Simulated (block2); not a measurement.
# DMRG/STO-6G run of CH3I (methyl iodide)

What is the vertical electron affinity of CH3I (methyl iodide) at DMRG/STO-6G? The job is set up through a Python script.

The results are computed with block2 0.5.4.

2 further runs of the same task are left out: 1 that didn't finish, 1 set aside as unsound or not needed. Runs told in other sessions of the task aren't counted.

**What is known from experiment.**

The most precise values here come from optical frequency comb Fourier transform spectroscopy of the vapour in a multipass cell at 296 K. A fit to the ν₄ band, the degenerate asymmetric C–H stretch, places its origin at 3060.07846 ± 0.00003 cm⁻¹ [1]. The hot band ν₃+ν₄−ν₃ has its origin at 3062.04686 ± 0.00005 cm⁻¹ [1]; it starts from a molecule already excited in ν₃, the C–I stretch, and so is not a fundamental. The same fits give A = 5.144014 ± 0.000002 and B = 0.25033919 ± 0.00000003 cm⁻¹ for the v₄ = 1 state, and A = 5.147074 ± 0.000009 and B = 0.24852518 ± 0.00000002 cm⁻¹ for v₃ = v₄ = 1 [1]. These are constants of vibrationally excited states; for the ground state, a reference work gives B₀ = 0.250217 cm⁻¹ [3], and the 7501.31 MHz of another [2] is the same value in other units. The symmetric stretch ν₁ is centred at 2971 cm⁻¹ in the comb spectrum [1], against a compiled 2953.2 cm⁻¹ [3]; Fermi resonance with 2ν₅, and the way it is allowed for, may explain the difference. The other compiled fundamentals are ν₂ = 1250.8, ν₃ = 533.2, ν₅ = 1438.2 and ν₆ = 882.7 cm⁻¹, with ν₄ at 3060.3 cm⁻¹ [3].

The remaining values are taken from reference works and are not offered as fine tests. The C–H bond length is listed as 1.100 ± 0.01 Å, a dated value that is probably too long, and the C–I length as 2.140 ± 0.005 Å, both from spectroscopy [4]; another reference work gives 2.132 Å for C–I [5]. The dipole moment is given as 1.62 D [7] and, in an older value, as 1.59 D [6]. An older mean polarisability is 7.29 × 10⁻²⁴ cm³ [13]. The first ionisation energy is listed as 9.538 eV [3], and photoelectron values are 9.54 eV (vertical, e orbital) and 9.55 eV (adiabatic, to the ²E₃/₂ cation) [8]; the order of the last two is not significant at this precision. The A–X absorption continuum peaks at 38600 cm⁻¹ [3]. The C–I bond strength is 239 kJ/mol [11], or about 2.5 eV, while an old thermochemical value of 2.33 eV [3] appears too low. Relative to a static calculation without spin–orbit coupling, the C–H stretching fundamentals lie roughly 4 % below the harmonic wavenumbers, and spin–orbit coupling lowers both the first ionisation energy and the C–I dissociation energy by roughly 0.3 eV, the latter being lowered by a further 0.2 eV or so by zero-point motion. The gas-phase enthalpy of formation is 14.4 kJ/mol [10] and the proton affinity 691.7 kJ/mol [9]. The ¹²⁷I quadrupole coupling constant in the gas is −1934 MHz, and −1929 MHz in the deuterated species [12].

Sources

[1] "Line Positions and Intensities of the {\nu}$_4$ Band of Methyl Iodide Using Mid-Infrared Optical Frequency Comb Fourier Transform Spectroscopy" (2020, arXiv:2007.03718)
[2] a printed reference work, on rotational energy levels of symmetric rotor molecules
[3] a printed reference work, on electronic states and constants of methyl halide molecules
[4] a printed reference work, on bond lengths and angles of small carbon compounds
[5] a printed reference work, on hydrolysis kinetics and structure of acyl halides
[6] a printed reference work, on direct reactions of metals with organic halides
[7] a printed reference work, on permittivity and dipole moments of gases
[8] a printed reference work, on ionization energies of small gas-phase molecules
[9] a printed reference work, on gas-phase proton affinities of small molecules
[10] a printed reference work, on standard thermodynamic properties of chemical substances
[11] a printed reference work, on naming, properties and preparation of alkyl halides
[12] a printed reference work, on iodine nuclear quadrupole resonance frequencies and coupling constants
[13] a printed reference work, on dielectric and polar properties of organic molecules

This is context; the session makes no direct comparison.

**1. The structure to begin with**

CH3I has 5 atoms, charge 0, and is taken as a singlet. As SMILES, `CI`. The coordinates come from a PBE0-D4/def2-TZVP relaxation.

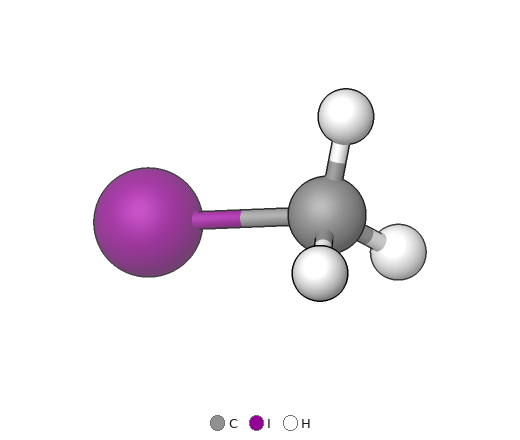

Viewed from a chosen angle; carbon grey, iodine purple, hydrogen white.

**2. A single-point energy at DMRG/STO-6G**

The input, job.py:

```python
import numpy as np
from pyscf import cc, dft, gto, lo, mp, scf
from pyblock2._pyscf.ao2mo import integrals as itg
from pyblock2.driver.core import DMRGDriver, SymmetryTypes
from scipy.stats import linregress

mol = gto.M(atom=[
    ("C", (-0.044100, -0.162730, 0.153180)),
    ("I", (0.368060, 1.358130, -1.278460)),
    ("H", (0.760650, -0.889590, 0.103440)),
    ("H", (-0.088230, 0.307420, 1.130650)),
    ("H", (-0.996380, -0.613220, -0.108810)),
], basis="sto-6g", spin=0, verbose=3)
print("basis functions: %d" % (mol.nao))
mf = scf.RHF(mol)
mf.conv_tol = 1e-10
mf.max_cycle = 200
mf.kernel()
if not mf.converged:
    mf = mf.newton().run(mf.mo_coeff, mf.mo_occ)
print(f"SCF energy: {mf.e_tot:.10f}")
ref = mf
pt = mp.MP2(ref, frozen=19).run()
mycc = cc.CCSD(ref, frozen=19)
mycc.max_cycle = 150
mycc.kernel()
print(f"E(MP2): {pt.e_tot:.10f}")
if mycc.converged:
    print("E(CCSD): %.10f" % (mycc.e_tot))
    print("E(CCSD(T)): %.10f" % (mycc.e_tot + mycc.ccsd_t()))
    print(f"T1 diagnostic: {mycc.get_t1_diagnostic():.4f}")
ks = dft.RKS(mol, xc="tpss").set(conv_tol=1e-9, verbose=3).run()
if ks.converged:
    print("E(TPSS): %.8f" % (ks.e_tot))
ks = dft.RKS(mol, xc="revpbe").set(conv_tol=1e-9, verbose=3).run()
if ks.converged:
    print(f"E(revPBE): {ks.e_tot:.8f}")
ks = dft.RKS(mol, xc="tpssh").set(conv_tol=1e-9, verbose=3).run()
if ks.converged:
    print("E(TPSSh): %.8f" % (ks.e_tot))
ks = dft.RKS(mol, xc="wb97x").set(conv_tol=1e-9, verbose=3).run()
if ks.converged:
    print(f"E(wB97X): {ks.e_tot:.8f}")
ks = dft.RKS(mol, xc="m062x").set(conv_tol=1e-9, verbose=3).run()
if ks.converged:
    print("E(M06-2X): %.8f" % (ks.e_tot))
mo = mf.mo_coeff.copy()
for a, b in ((19, 31), (31, 35)):
    if b - a > 1:
        mo[:, a:b] = lo.Boys(mol, mo[:, a:b]).kernel()
mf.mo_coeff = mo
ncas, n_elec, spin, ecore, h1e, g2e, orb_sym = itg.get_rhf_integrals(mf, ncore=19, ncas=16, pg_symm=False, g2e_symm=1)
driver = DMRGDriver(scratch="./tmp", symm_type=SymmetryTypes.SU2, stack_mem=1500 << 20, n_threads=1)
idx = driver.orbital_reordering(h1e, g2e, method="fiedler")
print("orbital order:", idx.tolist())
h1e = h1e[np.ix_(idx, idx)]
g2e = g2e[np.ix_(idx, idx, idx, idx)]
orb_sym = np.array(orb_sym)[idx]
driver.initialize_system(n_sites=ncas, n_elec=n_elec, spin=spin, orb_sym=orb_sym)
mpo = driver.get_qc_mpo(h1e=h1e, g2e=g2e, ecore=ecore, iprint=1)
ket = driver.get_random_mps(tag="GS", bond_dim=150, nroots=1)
bond_dims = [150] * 2 + [200] * 3
noises = [0.0001] * 2 + [1e-05] * 3 + [0]
thrds = [1e-09] * 5
e = driver.dmrg(mpo, ket, n_sweeps=11, tol=1e-06, bond_dims=bond_dims, noises=noises, thrds=thrds, iprint=1)
ms, dws, es = driver.get_dmrg_results()
print("max discarded weight: %.3e" % (dws[-1]))
print(f"total energy: {e:.10f}")
csf, coef = driver.get_csf_coefficients(ket, cutoff=0.1, iprint=1)
print("c0^2: %.4f" % (np.max(np.abs(coef)) ** 2))
ket = driver.adjust_mps(ket, dot=2)[0]
back = [180, 150, 120, 90]
driver.dmrg(mpo, ket, n_sweeps=4 * len(back), tol=0, bond_dims=[m for m in back for _ in range(4)], noises=[0] * (4 * len(back)), thrds=[1e-9] * (4 * len(back)), iprint=1)
ms, dws, es = driver.get_dmrg_results()
ms, dws, es = ms[3::4], dws[3::4], np.array(es)[3::4, 0]
fit = linregress(dws, es)
print("bond dimensions:", np.round(ms, 1).tolist())
print("DW(M):", np.round(dws, 12).tolist())
print("energies at each M:", np.round(es, 9).tolist())
print(f"E(DW -> 0): {fit.intercept:.8f}")
print("error estimate: %.3e" % (abs(fit.intercept - es.min()) / 5))
```

Started as:

```bash
$ python job.py
```

Standard output:

```text
basis functions: 35
converged SCF energy = -6925.15038546399
SCF energy: -6925.1503854640
E(RMP2) = -6925.21605364563  E_corr = -0.0656681816399176
E(SCS-RMP2) = -6925.22416539841  E_corr = -0.0737799344182082
E(CCSD) = -6925.237979707626  E_corr = -0.08759424363729794
E(MP2): -6925.2160536456
E(CCSD): -6925.2379797076
CCSD(T) correction = -0.000359150720559189
E(CCSD(T)): -6925.2383388583
T1 diagnostic: 0.0036
converged SCF energy = -6927.52549992806
E(TPSS): -6927.52549993
converged SCF energy = -6927.40625960428
E(revPBE): -6927.40625960
converged SCF energy = -6927.60933644109
E(TPSSh): -6927.60933644
converged SCF energy = -6927.92628648775
E(wB97X): -6927.92628649
converged SCF energy = -6927.99024697975
E(M06-2X): -6927.99024698
orbital order: [7, 8, 15, 14, 13, 5, 6, 12, 10, 9, 11, 0, 4, 2, 3, 1]
integral symmetrize error =  0.0
integral cutoff error =  0.0
mpo terms =      37151

Build MPO | Nsites =    16 | Nterms =      37151 | Algorithm = FastBIP | Cutoff = 1.00e-20
 Site =     0 /    16 .. Mmpo =    14 DW = 0.00e+00 NNZ =       14 SPT = 0.0000 Tmvc = 0.002 T = 0.005
 Site =     1 /    16 .. Mmpo =    50 DW = 0.00e+00 NNZ =       56 SPT = 0.9200 Tmvc = 0.002 T = 0.006
 Site =     2 /    16 .. Mmpo =    76 DW = 0.00e+00 NNZ =      890 SPT = 0.7658 Tmvc = 0.002 T = 0.008
 Site =     3 /    16 .. Mmpo =   106 DW = 0.00e+00 NNZ =     1031 SPT = 0.8720 Tmvc = 0.002 T = 0.009
 Site =     4 /    16 .. Mmpo =   144 DW = 0.00e+00 NNZ =     1544 SPT = 0.8988 Tmvc = 0.002 T = 0.010
 Site =     5 /    16 .. Mmpo =   190 DW = 0.00e+00 NNZ =     2097 SPT = 0.9234 Tmvc = 0.003 T = 0.011
 Site =     6 /    16 .. Mmpo =   244 DW = 0.00e+00 NNZ =     2655 SPT = 0.9427 Tmvc = 0.003 T = 0.011
 Site =     7 /    16 .. Mmpo =   306 DW = 0.00e+00 NNZ =     3178 SPT = 0.9574 Tmvc = 0.003 T = 0.012
 Site =     8 /    16 .. Mmpo =   244 DW = 0.00e+00 NNZ =    15969 SPT = 0.7861 Tmvc = 0.003 T = 0.023
 Site =     9 /    16 .. Mmpo =   190 DW = 0.00e+00 NNZ =     2650 SPT = 0.9428 Tmvc = 0.001 T = 0.007
 Site =    10 /    16 .. Mmpo =   144 DW = 0.00e+00 NNZ =     2088 SPT = 0.9237 Tmvc = 0.001 T = 0.005
 Site =    11 /    16 .. Mmpo =   106 DW = 0.00e+00 NNZ =     1534 SPT = 0.8995 Tmvc = 0.001 T = 0.004
 Site =    12 /    16 .. Mmpo =    76 DW = 0.00e+00 NNZ =     1028 SPT = 0.8724 Tmvc = 0.001 T = 0.003
 Site =    13 /    16 .. Mmpo =    50 DW = 0.00e+00 NNZ =      888 SPT = 0.7663 Tmvc = 0.000 T = 0.002
 Site =    14 /    16 .. Mmpo =    14 DW = 0.00e+00 NNZ =       56 SPT = 0.9200 Tmvc = 0.000 T = 0.000
 Site =    15 /    16 .. Mmpo =     1 DW = 0.00e+00 NNZ =       14 SPT = 0.0000 Tmvc = 0.000 T = 0.000
Ttotal =      0.117 Tmvc-total = 0.026 MPO bond dimension =   306 MaxDW = 0.00e+00
NNZ =        35692 SIZE =       352436 SPT = 0.8987

Rank =     0 Ttotal =      0.119 MPO method = FastBipartite bond dimension =     306 NNZ =        35692 SIZE =       352436 SPT = 0.8987

Sweep =    0 | Direction =  forward | Bond dimension =  150 | Noise =  1.00e-04 | Dav threshold =  1.00e-09
Time elapsed =      6.343 | E =   -6925.2127683257 | DW = 2.32362e-11

Sweep =    1 | Direction = backward | Bond dimension =  150 | Noise =  1.00e-04 | Dav threshold =  1.00e-09
Time elapsed =     16.821 | E =   -6925.2385334468 | DE = -2.58e-02 | DW = 7.60509e-08

Sweep =    2 | Direction =  forward | Bond dimension =  200 | Noise =  1.00e-05 | Dav threshold =  1.00e-09
Time elapsed =     25.918 | E =   -6925.2385335165 | DE = -6.97e-08 | DW = 6.05850e-09

Sweep =    3 | Direction = backward | Bond dimension =  200 | Noise =  1.00e-05 | Dav threshold =  1.00e-09
Time elapsed =     36.214 | E =   -6925.2385335350 | DE = -1.85e-08 | DW = 5.02694e-09

Sweep =    4 | Direction =  forward | Bond dimension =  200 | Noise =  1.00e-05 | Dav threshold =  1.00e-09
Time elapsed =     46.022 | E =   -6925.2385335350 | DE = 7.39e-13 | DW = 6.36838e-09

Sweep =    5 | Direction = backward | Bond dimension =  200 | Noise =  0.00e+00 | Dav threshold =  1.00e-07
Time elapsed =     52.718 | E =   -6925.2385335164 | DE = 1.86e-08 | DW = 3.24890e-18

max discarded weight: 3.249e-18
total energy: -6925.2385335164
DTRIE T =      0.002
Number of CSF =          2 (cutoff =       0.1)
Sum of weights of included CSF =    0.956278333559375

CSF          0 2200022022222222  =    0.971715181223100
CSF          1 2200020222222222  =   -0.109763109193993
c0^2: 0.9442

Sweep =    0 | Direction =  forward | Bond dimension =  180 | Noise =  0.00e+00 | Dav threshold =  1.00e-09
Time elapsed =      6.686 | E =   -6925.2385335345 | DW = 4.47750e-09

Sweep =    1 | Direction = backward | Bond dimension =  180 | Noise =  0.00e+00 | Dav threshold =  1.00e-09
Time elapsed =     12.691 | E =   -6925.2385335353 | DE = -8.18e-10 | DW = 4.47944e-09

Sweep =    2 | Direction =  forward | Bond dimension =  180 | Noise =  0.00e+00 | Dav threshold =  1.00e-09
Time elapsed =     18.823 | E =   -6925.2385335353 | DE = 6.85e-12 | DW = 4.47788e-09

Sweep =    3 | Direction = backward | Bond dimension =  180 | Noise =  0.00e+00 | Dav threshold =  1.00e-09
Time elapsed =     24.855 | E =   -6925.2385335353 | DE = -1.36e-12 | DW = 4.47963e-09

Sweep =    4 | Direction =  forward | Bond dimension =  150 | Noise =  0.00e+00 | Dav threshold =  1.00e-09
Time elapsed =     30.225 | E =   -6925.2385335353 | DE = 2.81e-12 | DW = 1.72567e-08

Sweep =    5 | Direction = backward | Bond dimension =  150 | Noise =  0.00e+00 | Dav threshold =  1.00e-09
Time elapsed =     35.428 | E =   -6925.2385335326 | DE = 2.70e-09 | DW = 1.67995e-08

Sweep =    6 | Direction =  forward | Bond dimension =  150 | Noise =  0.00e+00 | Dav threshold =  1.00e-09
Time elapsed =     40.681 | E =   -6925.2385335326 | DE = -8.24e-12 | DW = 1.67989e-08

Sweep =    7 | Direction = backward | Bond dimension =  150 | Noise =  0.00e+00 | Dav threshold =  1.00e-09
Time elapsed =     45.874 | E =   -6925.2385335326 | DE = 1.02e-11 | DW = 1.68022e-08

Sweep =    8 | Direction =  forward | Bond dimension =  120 | Noise =  0.00e+00 | Dav threshold =  1.00e-09
Time elapsed =     50.131 | E =   -6925.2385335310 | DE = 1.61e-09 | DW = 6.95673e-08

Sweep =    9 | Direction = backward | Bond dimension =  120 | Noise =  0.00e+00 | Dav threshold =  1.00e-09
Time elapsed =     53.868 | E =   -6925.2385335205 | DE = 1.05e-08 | DW = 6.77253e-08

Sweep =   10 | Direction =  forward | Bond dimension =  120 | Noise =  0.00e+00 | Dav threshold =  1.00e-09
Time elapsed =     57.654 | E =   -6925.2385335205 | DE = 8.16e-12 | DW = 6.77273e-08

Sweep =   11 | Direction = backward | Bond dimension =  120 | Noise =  0.00e+00 | Dav threshold =  1.00e-09
Time elapsed =     61.398 | E =   -6925.2385335205 | DE = 1.44e-11 | DW = 6.77362e-08

Sweep =   12 | Direction =  forward | Bond dimension =   90 | Noise =  0.00e+00 | Dav threshold =  1.00e-09
Time elapsed =     64.440 | E =   -6925.2385332721 | DE = 2.48e-07 | DW = 2.99140e-07

Sweep =   13 | Direction = backward | Bond dimension =   90 | Noise =  0.00e+00 | Dav threshold =  1.00e-09
Time elapsed =     66.977 | E =   -6925.2385326290 | DE = 6.43e-07 | DW = 2.86889e-07

Sweep =   14 | Direction =  forward | Bond dimension =   90 | Noise =  0.00e+00 | Dav threshold =  1.00e-09
Time elapsed =     69.535 | E =   -6925.2385326251 | DE = 3.94e-09 | DW = 2.84570e-07

Sweep =   15 | Direction = backward | Bond dimension =   90 | Noise =  0.00e+00 | Dav threshold =  1.00e-09
Time elapsed =     72.063 | E =   -6925.2385326250 | DE = 8.48e-11 | DW = 2.84532e-07

bond dimensions: [180, 150, 120, 90]
DW(M): [4.48e-09, 1.6802e-08, 6.7736e-08, 2.84532e-07]
energies at each M: [-6925.238533535, -6925.238533533, -6925.23853352, -6925.238532625]
E(DW -> 0): -6925.23853362
error estimate: 1.716e-08
```

Run time: 2.7 min. Hardware: 1 thread of Arm Neoverse V2, shared host; peak memory 0.61 GiB.

**3. The doublet anion: the energy at DMRG/STO-6G**

The input, block2_dmrg.py:

```python
import numpy as np
from pyscf import cc, dft, gto, mp, scf
from pyblock2._pyscf.ao2mo import integrals as itg
from pyblock2.driver.core import DMRGDriver, SymmetryTypes

geom = """
C
I 1 2.128963
H 1 1.085552 2 107.69756
H 1 1.085558 3 111.18526 2 -117.76762
H 1 1.085549 3 111.18578 4 -124.46407
"""
mol = gto.M(
    atom=geom,
    basis="sto-6g",
    charge=-1,
    spin=1,
    verbose=3,
    max_memory=2000,
)
print("nao                      = %d" % (mol.nao))
mf = scf.UHF(mol)
mf.conv_tol = 1e-10
mf.max_cycle = 200
mf.kernel()
if not mf.converged:
    mf = mf.newton().run(mf.mo_coeff, mf.mo_occ)
# make sure the determinant is stable
for _ in range(5):
    mo, _, ok, _ = mf.stability(return_status=True)
    if ok:
        break
    mf.kernel(mf.make_rdm1(mo, mf.mo_occ))
print("E(SCF)                   = %.10f" % (mf.e_tot))
print(f"reference S^2            = {mf.spin_square()[0]:.4f}")
# single-reference ladder for comparison
ref = mf
pt = mp.MP2(ref, frozen=19).run()
mycc = cc.CCSD(ref, frozen=19)
mycc.max_cycle = 150
mycc.kernel()
print(f"MP2 total energy         = {pt.e_tot:.10f}")
if mycc.converged:
    print("E(CCSD)                  = %.10f" % (mycc.e_tot))
    print(f"CCSD(T) total energy     = {mycc.e_tot + mycc.ccsd_t():.10f}")
# a few density functionals on the same geometry and basis
ks = dft.UKS(mol, xc="tpss").set(conv_tol=1e-9, verbose=3).run(mf.make_rdm1())
if ks.converged:
    print(f"E(TPSS)                  = {ks.e_tot:.8f}")
ks = dft.UKS(mol, xc="revpbe").set(conv_tol=1e-9, verbose=3).run(mf.make_rdm1())
if ks.converged:
    print("E(revPBE)                = %.8f" % (ks.e_tot))
ks = dft.UKS(mol, xc="tpssh").set(conv_tol=1e-9, verbose=3).run(mf.make_rdm1())
if ks.converged:
    print(f"E(TPSSh)                 = {ks.e_tot:.8f}")
ks = dft.UKS(mol, xc="wb97x").set(conv_tol=1e-9, verbose=3).run(mf.make_rdm1())
if ks.converged:
    print("E(wB97X)                 = %.8f" % (ks.e_tot))
ks = dft.UKS(mol, xc="m062x").set(conv_tol=1e-9, verbose=3).run(mf.make_rdm1())
if ks.converged:
    print(f"E(M06-2X)                = {ks.e_tot:.8f}")
ncas, n_elec, spin, ecore, h1e, g2e, orb_sym = itg.get_uhf_integrals(mf, ncore=19, ncas=16, pg_symm=False, g2e_symm=8)
drv = DMRGDriver(scratch="./tmp", symm_type=SymmetryTypes.SZ, stack_mem=1500 << 20, n_threads=1)
drv.initialize_system(n_sites=ncas, n_elec=n_elec, spin=spin, orb_sym=orb_sym)
mpo = drv.get_qc_mpo(h1e=h1e, g2e=g2e, ecore=ecore, iprint=0)
mps = drv.get_random_mps(tag="GS", bond_dim=75, nroots=1)
bond_dims = [75] * 4 + [150] * 3 + [300] * 4 + [600] * 4
noises = [0.001] * 4 + [0.0001] * 3 + [0.0001] * 4 + [1e-05] * 4 + [0]
thrds = [1e-08] * 15
e = drv.dmrg(mpo, mps, n_sweeps=21, tol=1e-06, bond_dims=bond_dims, noises=noises, thrds=thrds, iprint=2)
ms, dws, es = drv.get_dmrg_results()
print("max discarded weight     = %.3e" % (dws[-1]))
print(f"final energy             = {e:.10f}")
dm1 = drv.get_1pdm(mps)
print("natural occupations      =", np.round(np.concatenate([np.linalg.eigvalsh(x)[::-1] for x in dm1]), 5).tolist())
print("orbital entropies        =", np.round(drv.get_orbital_entropies(mps, orb_type=1), 4).tolist())
print(f"max block entropy        = {max(drv.get_bipartite_entanglement(mps)):.4f}")
```

Started as:

```bash
$ python block2_dmrg.py
```

Standard output:

```text
nao                      = 35

[... 49 lines left out ...]
 --> Site =    9-  10 .. Mmps =   75 Ndav =  11 E =  -6923.8660492363 Error = 6.53e-07 FLOPS = 2.94e+09 Tdav = 0.15 T = 0.35
[... 40 lines left out ...]
 --> Site =    2-   3 .. Mmps =   47 Ndav =   1 E =  -6924.9524836803 Error = 7.69e-21 FLOPS = 1.30e+09 Tdav = 0.00 T = 0.04
[... 31 lines left out ...]
 <-- Site =    4-   5 .. Mmps =   75 Ndav =   1 E =  -6924.9527238198 Error = 1.49e-11 FLOPS = 2.27e+09 Tdav = 0.01 T = 0.12
[... 40 lines left out ...]
 <-- Site =   11-  12 .. Mmps =  150 Ndav =   3 E =  -6924.9528747060 Error = 1.35e-07 FLOPS = 3.70e+09 Tdav = 0.09 T = 0.24
[... 31 lines left out ...]
 --> Site =   11-  12 .. Mmps =  150 Ndav =   3 E =  -6924.9532660463 Error = 2.83e-07 FLOPS = 3.71e+09 Tdav = 0.09 T = 0.29
[... 40 lines left out ...]
 --> Site =    4-   5 .. Mmps =  286 Ndav =   1 E =  -6924.9532858606 Error = 9.43e-20 FLOPS = 3.49e+09 Tdav = 0.08 T = 0.61
[... 31 lines left out ...]
 <-- Site =    2-   3 .. Mmps =  271 Ndav =   1 E =  -6924.9532947557 Error = 7.91e-20 FLOPS = 1.89e+09 Tdav = 0.02 T = 0.36
[... 40 lines left out ...]
 <-- Site =    9-  10 .. Mmps =  600 Ndav =   3 E =  -6924.9532970837 Error = 9.21e-10 FLOPS = 4.14e+09 Tdav = 4.00 T = 6.98
[... 31 lines left out ...]
 --> Site =   13-  14 .. Mmps =  197 Ndav =   1 E =  -6924.9532973762 Error = 2.15e-19 FLOPS = 1.90e+09 Tdav = 0.02 T = 0.99
[... 40 lines left out ...]
 --> Site =    6-   7 .. Mmps =  600 Ndav =   1 E =  -6924.9532973737 Error = 2.90e-16 FLOPS = 4.35e+09 Tdav = 2.72 T = 7.89
[... 26 lines left out ...]
 <-- Site =    5-   6 .. Mmps =  413 Ndav =   1 E =  -6924.9532973762 Error = 2.69e-19 FLOPS = 4.25e+09 Tdav = 1.36 T = 5.07
 <-- Site =    4-   5 .. Mmps =  227 Ndav =   1 E =  -6924.9532973762 Error = 9.99e-20 FLOPS = 4.05e+09 Tdav = 0.27 T = 1.98
 <-- Site =    3-   4 .. Mmps =  121 Ndav =   1 E =  -6924.9532973762 Error = 4.45e-20 FLOPS = 3.22e+09 Tdav = 0.03 T = 0.48
 <-- Site =    2-   3 .. Mmps =   55 Ndav =   1 E =  -6924.9532973762 Error = 1.68e-21 FLOPS = 1.95e+09 Tdav = 0.01 T = 0.11
 <-- Site =    1-   2 .. Mmps =   16 Ndav =   1 E =  -6924.9532973762 Error = 3.20e-22 FLOPS = 8.48e+08 Tdav = 0.00 T = 0.03
 <-- Site =    0-   1 .. Mmps =    4 Ndav =   1 E =  -6924.9532973762 Error = 7.18e-23 FLOPS = 4.31e+07 Tdav = 0.00 T = 0.00
[... 8 lines left out ...]
max discarded weight     = 1.029e-17
final energy             = -6924.9532973762
natural occupations      = [1.0, 1.0, 1.0, 1.0, 1.0, 1.0, 0.99997, 0.99995, 0.99995, 0.99542, 0.99123, 0.98814, 0.98814, 0.01247, 0.01247, 0.01225, 1.0, 1.0, 1.0, 1.0, 1.0, 0.99999, 0.9999, 0.9999, 0.9958, 0.99061, 0.98739, 0.98739, 0.01114, 0.0104, 0.0104, 0.00707]
orbital entropies        = [0.0001, 0.0, 0.0, 0.0, 0.0, 0.0797, 0.0217, 0.1076, 0.1076, 0.0434, 0.0079, 0.0079, 0.0547, 0.1106, 0.1053, 0.1053]
max block entropy        = 0.2488
```

Run time: 8.7 min. Hardware: 1 thread of Arm Neoverse V2, shared host; peak memory 2.9 GiB.

**4. Summary of results**

At DMRG/STO-6G, 19 core orbitals frozen:

| quantity | value |
| --- | --- |
| run 1, DMRG/STO-6G: total energy | -6925.23853 Eh |
| run 1, DMRG/STO-6G: T1 diagnostic of the CCSD step | 0.004 |
| doublet anion: total energy | -6924.95330 Eh |
| vertical electron affinity (to the doublet anion) | -7.762 eV |

The anion lies 7.76 eV (749 kJ/mol) above the neutral: the electron isn't bound at this level, and such a value depends on the basis. Without diffuse functions anions come out too high. In a minimal basis such a difference can be off by several eV, whatever the method. Relativity is left out (run 1, DMRG/STO-6G) although the molecule holds a heavy atom. Relativity is left out (doublet anion) although the molecule holds a heavy atom.
